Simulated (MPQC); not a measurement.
**CH2O2 (SMILES O=CO) at 6 levels**

Wanted: a comparison of 6 runs (HF/STO-3G, HF/3-21G, HF/def2-SVP, HF/cc-pVTZ, B3LYP/6-31G*, MP2/def2-SVP) of CH2O2. 

The calculation is run with MPQC 2.3.1.

1 further run of the same task is left out (set aside as unsound or not needed).

**What is known from experiment.**

The thermochemical, structural and electrical data below are compiled values for the gas; the vibrational bands come from ices.

The formation enthalpy from the elements at 298 K is −378.6 kJ/mol [1], and another reference work gives a standard gas-phase value of −378.7 kJ/mol [3]. At 0 K the values are −371.6 kJ/mol [1] and −371.4 kJ/mol [2]. The 0 K pair is the simpler target, but a static atomisation energy must first be lowered by the molecule's zero-point energy, roughly 90 kJ/mol. A compiled atomisation enthalpy of 481.4 kcal/mol [11] rests on an old heat of formation and lies about 4 kcal/mol below the modern 298 K value, so it should not serve as a benchmark.

The proton affinity is 742.0 kJ/mol [7]; the carbonyl oxygen is the favoured site of protonation. The first ionisation energy is 11.33 eV [4], which matches the known adiabatic threshold; a vertical calculation should come out higher.

The dipole moment is 1.41 D [10]. This is the size known for the more stable conformer, whose hydroxyl hydrogen points towards the carbonyl oxygen. The other conformer has a dipole more than twice as large, so the conformer must be checked before comparing.

Rotational spectroscopy gives A = 77512.23 MHz, B = 12055.1 MHz and C = 10416.15 MHz in the A-reduction [6]. A separate ground-state value, A₀ = 2.58548 cm⁻¹ [5], agrees with the first of these to within about 2 MHz.

An older structure, derived from the spectra of several isotopic species, has bond lengths of 1.202 Å for C=O, 1.343 Å for C–O, 1.097 Å for C–H and 0.972 Å for O–H [5]. The angles are 124.9° for O–C=O, 124.1° for H–C=O and 106.3° for C–O–H [5]. Disagreements of a few thousandths of an ångström with a computed equilibrium geometry carry little weight.

The vibrational bands are a guide to assignment rather than a test of free-molecule frequencies. In CO or CO₂ ice containing about 10% HCOOH, infrared transmission shows a C–O stretch at 1154 cm⁻¹, assigned to the monomer and strongest in CO₂ [8]. In a 1:1 ice with water at 15 K, the C–O stretch is placed at 1211 cm⁻¹ [9]. The first is the closer to the free molecule, where this mode lies near 1100 cm⁻¹; hydrogen bonding to water probably accounts for much of the difference.

The same water ice gives the C=O stretch at 1685 cm⁻¹, the C–H stretch at 2932 cm⁻¹ and a C–H bend at 1067 cm⁻¹ [9]. The C=O band overlaps the water bend and lies well below its usual gas-phase position, by roughly 90 cm⁻¹. A further band at 1380 cm⁻¹ is labelled an OH/CH stretch [9], though at that wavenumber it can only be a bending mode.

Sources

[1] a printed reference work, on atmospheric reaction rates and gas-phase formation enthalpies
[2] a printed reference work, on standard thermodynamic properties of substances
[3] a printed reference work, on standard thermodynamic properties of chemical substances
[4] a printed reference work, on gas-phase proton affinities and ionisation energies
[5] a printed reference work, on rotational constants and structures of polyatomic molecules
[6] a printed reference work, on rotational and centrifugal distortion constants of asymmetric rotors
[7] a printed reference work, on gas-phase proton affinities of small molecules
[8] "Infrared spectroscopy of HCOOH in interstellar ice analogues" (2007, arXiv:0705.0002)
[9] "Processing of formic acid-containing ice by heavy and energetic cosmic ray analogues" (2014, arXiv:1411.1991)
[10] a printed reference work, on gas-phase electric dipole moments of small molecules
[11] a printed reference work, on atomization energies and formation heats of organic molecules

The runs below aren't set against these values.

### Step 1. The molecule

CH2O2 has 5 atoms, charge 0, and is taken as a singlet. As SMILES, `O=CO`. The coordinates come from a GFN2-xTB relaxation. This is one conformer, not always the lowest.

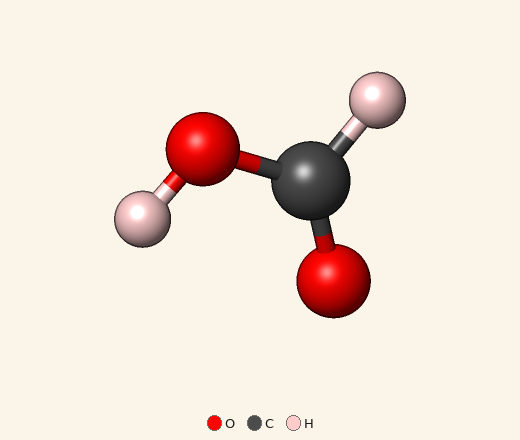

Viewed from a chosen angle; oxygen red, carbon dark grey, hydrogen pink.

### Step 2. Energy and gradient at HF/STO-3G (run 1)

Input file job.in:

```
% CH2O2
molecule<Molecule>: (
    symmetry = c1
    unit = bohr
    { atoms geometry } = {
        O  [ -0.75195982 -0.83465423 2.28057818 ]
        C  [ -0.43992824 -0.65960890 0.05512331 ]
        O  [ 0.84963976 1.14307644 -1.09679704 ]
        H  [ -1.19031959 -1.99005168 -1.35733358 ]
        H  [ 1.53256789 2.34123839 0.11842914 ]
    }
)
basis<GaussianBasisSet>: (
    name = "STO-3G"
    molecule = $:molecule
    basisdir = "."
    puream = yes
)
mpqc: (
    checkpoint = no
    savestate = no
    restart = no
    do_energy = yes
    do_gradient = yes
    optimize = no
    mole<CLHF>: (
        molecule = $:molecule
        basis = $:basis
        total_charge = 0
        memory = 1000000000
        print_evals = yes
        print_npa = yes
        maxiter = 120
        value_accuracy = 1e-08
        guess_wavefunction<CLHF>: (
            molecule = $:molecule
            total_charge = 0
            memory = 1000000000
            value_accuracy = 1e-3
            basis<GaussianBasisSet>: (
                name = "STO-3G"
                molecule = $:molecule
            )
        )
    )
)
```

The basis set STO-3G is read from a file made from the Basis Set Exchange's data (not shown).

On the command line:

```
mpqc job.in > job.out
```

The program printed:

```text
MPQC: Massively Parallel Quantum Chemistry
[...]
      CLSCF::init: total charge = 0
[...]
      nbasis = 17
[...]
      iter     1 energy = -185.6372170268 delta = 4.81561e-01
[...]
  LUMO is    13   A =   0.315430
  total scf energy = -186.2114798001
[...]
Value of the MolecularEnergy: -186.2114798001
  Gradient of the MolecularEnergy:
      1    0.0069287688
      2    0.0031179697
      3   -0.0547923602
      4    0.0261148742
      5    0.0414959056
      6    0.0126703669
      7   -0.0320564776
      8   -0.0410131353
      9    0.0571107197
     10    0.0012627403
     11    0.0023752880
     12    0.0039515866
[...]
      symmetry = c1
[...]
```

Wall time 0.16 s (1 thread of Arm Neoverse V2, shared host).

### Step 3. Energy and forces at HF/3-21G (run 2)

Input file input.in:

```
% CH2O2
molecule<Molecule>: (
   symmetry = c1
   unit = angstrom
   { atoms geometry } = {
      O  [ -0.397920    -0.441680     1.206830 ]
      C  [ -0.232800    -0.349050     0.029170 ]
      O  [ 0.449610     0.604890    -0.580400 ]
      H  [ -0.629890    -1.053090    -0.718270 ]
      H  [ 0.811000     1.238930     0.062670 ]
   }
)
basis<GaussianBasisSet>: (
   name = "3-21G"
   molecule = $:molecule
   basisdir = "."
   puream = yes
)
mpqc: (
   checkpoint = no
   savestate = no
   restart = no
   do_energy = yes
   do_gradient = yes
   optimize = no
   mole<CLHF>: (
      molecule = $:molecule
      basis = $:basis
      total_charge = 0
      memory = 1000000000
      print_evals = yes
      print_npa = yes
      maxiter = 120
      value_accuracy = 1e-08
      guess_wavefunction<CLHF>: (
         molecule = $:molecule
         total_charge = 0
         memory = 1000000000
         value_accuracy = 1e-3
         basis<GaussianBasisSet>: (
            name = "MINI (Huzinaga)"
            molecule = $:molecule
         )
      )
   )
)
```

The basis set 3-21G is read from a file made from the Basis Set Exchange's data (not shown).

On the command line:

```
mpqc -o input.out input.in
```

The program printed:

```text
MPQC: Massively Parallel Quantum Chemistry
[...]
      CLSCF::init: total charge = 0
[...]
      nbasis = 17
[...]
      iter     1 energy = -186.9376916902 delta = 4.82434e-01
[...]
  LUMO is    13   A =   0.188163
  total scf energy = -187.6987640729
[...]
Value of the MolecularEnergy: -187.6987640729
  Gradient of the MolecularEnergy:
      1    0.0002478690
      2   -0.0013618986
      3   -0.0125855267
      4    0.0213965577
      5    0.0349403640
      6    0.0170515318
      7   -0.0140652216
      8   -0.0210087141
      9    0.0025181750
     10   -0.0059788612
     11   -0.0107292663
     12   -0.0116416993
[...]
      symmetry = c1
[...]
```

Run time: 0.44 s. Hardware: 1 thread of Arm Neoverse V2, shared host.

### Step 4. Energy and gradient at HF/def2-SVP (run 3)

Input file run.in:

```
% emacs should use -*- KeyVal -*- mode
molecule<Molecule>: (
  symmetry = c1
  unit = angstrom
  { atoms geometry } = {
    O  [ -0.397920 -0.441680 1.206830 ]
    C  [ -0.232800 -0.349050 0.029170 ]
    O  [ 0.449610 0.604890 -0.580400 ]
    H  [ -0.629890 -1.053090 -0.718270 ]
    H  [ 0.811000 1.238930 0.062670 ]
  }
)
basis<GaussianBasisSet>: (
  name = "def2-SVP"
  molecule = $:molecule
  basisdir = "."
  puream = yes
)
mpqc: (
  checkpoint = no
  savestate = no
  restart = no
  do_energy = yes
  do_gradient = yes
  optimize = no
  mole<CLHF>: (
    molecule = $:molecule
    basis = $:basis
    total_charge = 0
    memory = 1000000000
    print_evals = yes
    print_npa = yes
    maxiter = 120
    value_accuracy = 1e-08
    guess_wavefunction<CLHF>: (
      molecule = $:molecule
      total_charge = 0
      memory = 1000000000
      value_accuracy = 1e-3
      basis<GaussianBasisSet>: (
        name = "STO-3G"
        molecule = $:molecule
      )
    )
  )
)
```

The basis set def2-SVP is read from a file made from the Basis Set Exchange's data (not shown).

On the command line:

```
mpqc -o run.out run.in
```

The program printed:

```text
MPQC: Massively Parallel Quantum Chemistry
[...]
      CLSCF::init: total charge = 0
[...]
      nbasis = 17
[...]
      iter     1 energy = -185.6372171181 delta = 4.81561e-01
[...]
  LUMO is    13   A =   0.177616
  total scf energy = -188.6199137493
[...]
Value of the MolecularEnergy: -188.6199137493
  Gradient of the MolecularEnergy:
      1   -0.0057607017
      2   -0.0042090854
      3    0.0341519814
      4    0.0023596155
      5    0.0005185368
      6   -0.0240729363
      7   -0.0056165117
      8   -0.0109481493
      9   -0.0181382322
     10   -0.0009474148
     11   -0.0021953839
     12   -0.0050567214
[...]
      symmetry = c1
[...]
```

It took 2.2 s on 1 thread of Arm Neoverse V2, shared host; peak memory 0.14 GiB.

Runs 4 to 5 aren't shown in full; the table further down has their settings and results.

### Step 5. Energy and forces at MP2/def2-SVP (run 6)

Input file input.in:

```
% emacs should use -*- KeyVal -*- mode
molecule<Molecule>: (
   symmetry = c1
   unit = angstrom
   { atoms geometry } = {
      O  [ -0.397920 -0.441680 1.206830 ]
      C  [ -0.232800 -0.349050 0.029170 ]
      O  [ 0.449610 0.604890 -0.580400 ]
      H  [ -0.629890 -1.053090 -0.718270 ]
      H  [ 0.811000 1.238930 0.062670 ]
   }
)
basis<GaussianBasisSet>: (
   name = "def2-SVP"
   molecule = $:molecule
   basisdir = "."
   puream = yes
)
mpqc: (
   checkpoint = no
   savestate = no
   restart = no
   do_energy = yes
   do_gradient = yes
   optimize = no
   mole<MBPT2>: (
      molecule = $:molecule
      basis = $:basis
      memory = 1000000000
      method = mp
      nfzc = 3
      reference<CLHF>: (
         molecule = $:molecule
         basis = $:basis
         total_charge = 0
         memory = 1000000000
         print_evals = yes
         maxiter = 120
         value_accuracy = 1e-08
         guess_wavefunction<CLHF>: (
            molecule = $:molecule
            total_charge = 0
            memory = 1000000000
            value_accuracy = 1e-3
            basis<GaussianBasisSet>: (
               name = "STO-3G"
               molecule = $:molecule
            )
         )
      )
   )
)
```

The basis set def2-SVP is read from a file made from the Basis Set Exchange's data (not shown).

On the command line:

```
mpqc input.in > input.out
```

The program printed:

```text
MPQC: Massively Parallel Quantum Chemistry
[...]
      CLSCF::init: total charge = 0
[...]
      nbasis = 17
[...]
      iter     1 energy = -185.6372171181 delta = 4.81561e-01
[...]
  LUMO is    13   A =   0.177616
  total scf energy = -188.6199137493
[...]
  MP2 correlation energy [au]:         -0.495669473785
  MP2 energy [au]:                   -189.115583223115
[...]
Value of the MolecularEnergy: -189.1155832231
  Gradient of the MolecularEnergy:
      1    0.0034664651
      2    0.0022347336
      3   -0.0222723334
      4    0.0026243086
      5    0.0048607239
      6    0.0055406406
      7   -0.0109034123
      8   -0.0143261216
      9    0.0165431872
     10    0.0011575386
     11    0.0021758135
     12    0.0035933576
[...]
        symmetry = c1
[...]
```

It took 5.7 s on 1 thread of Arm Neoverse V2, shared host; peak memory 0.22 GiB.

### Step 6. All runs side by side

| run | level | starting guess | integration grid | energy (Eh) | HOMO energy (eV) | LUMO energy (eV) | HOMO–LUMO gap (eV) | wall time |
| --- | --- | --- | --- | --- | --- | --- | --- | --- |
| 1 | HF/STO-3G | STO-3G | – | -186.211480 | -9.79 | 8.58 | 18.37 | 0.16 s |
| 2 | HF/3-21G | MINI (Huzinaga) | – | -187.698764 | -12.47 | 5.12 | 17.59 | 0.44 s |
| 3 | HF/def2-SVP | STO-3G | – | -188.619914 | -12.78 | 4.83 | 17.61 | 2.2 s |
| 4 | HF/cc-pVTZ | 3-21G | – | -188.841912 | -12.78 | 3.92 | 16.70 | 40 s |
| 5 | B3LYP/6-31G* (spherical functions) | STO-3G | xfine | -189.750708 | -7.83 | 0.24 | 8.07 | 13 s |
| 6 | MP2/def2-SVP | STO-3G | – | -189.115583 | -12.78 | 4.83 | 17.61 | 5.7 s |

### Step 7. Summary of results

```
                                          quantity          value
                               run 6: total energy  -189.11558 Eh
        run 6: HOMO energy (Hartree–Fock orbitals)      -12.78 eV
        run 6: LUMO energy (Hartree–Fock orbitals)        4.83 eV
      run 6: HOMO–LUMO gap (Hartree–Fock orbitals)       17.61 eV
run 6: correlation energy (3 core orbitals frozen)     -495.7 mEh
                   run 6: largest force on an atom     1.257 eV/Å
```

In words: Over runs 1, 2, 3, 4, 5 the HOMO–LUMO gap runs from 8.07 eV (B3LYP/6-31G*) to 18.37 eV (HF/STO-3G). The two ends differ in method and basis. In run 1 the basis is minimal, so the values are rough. All runs together took 62 s, the longest 40 s.
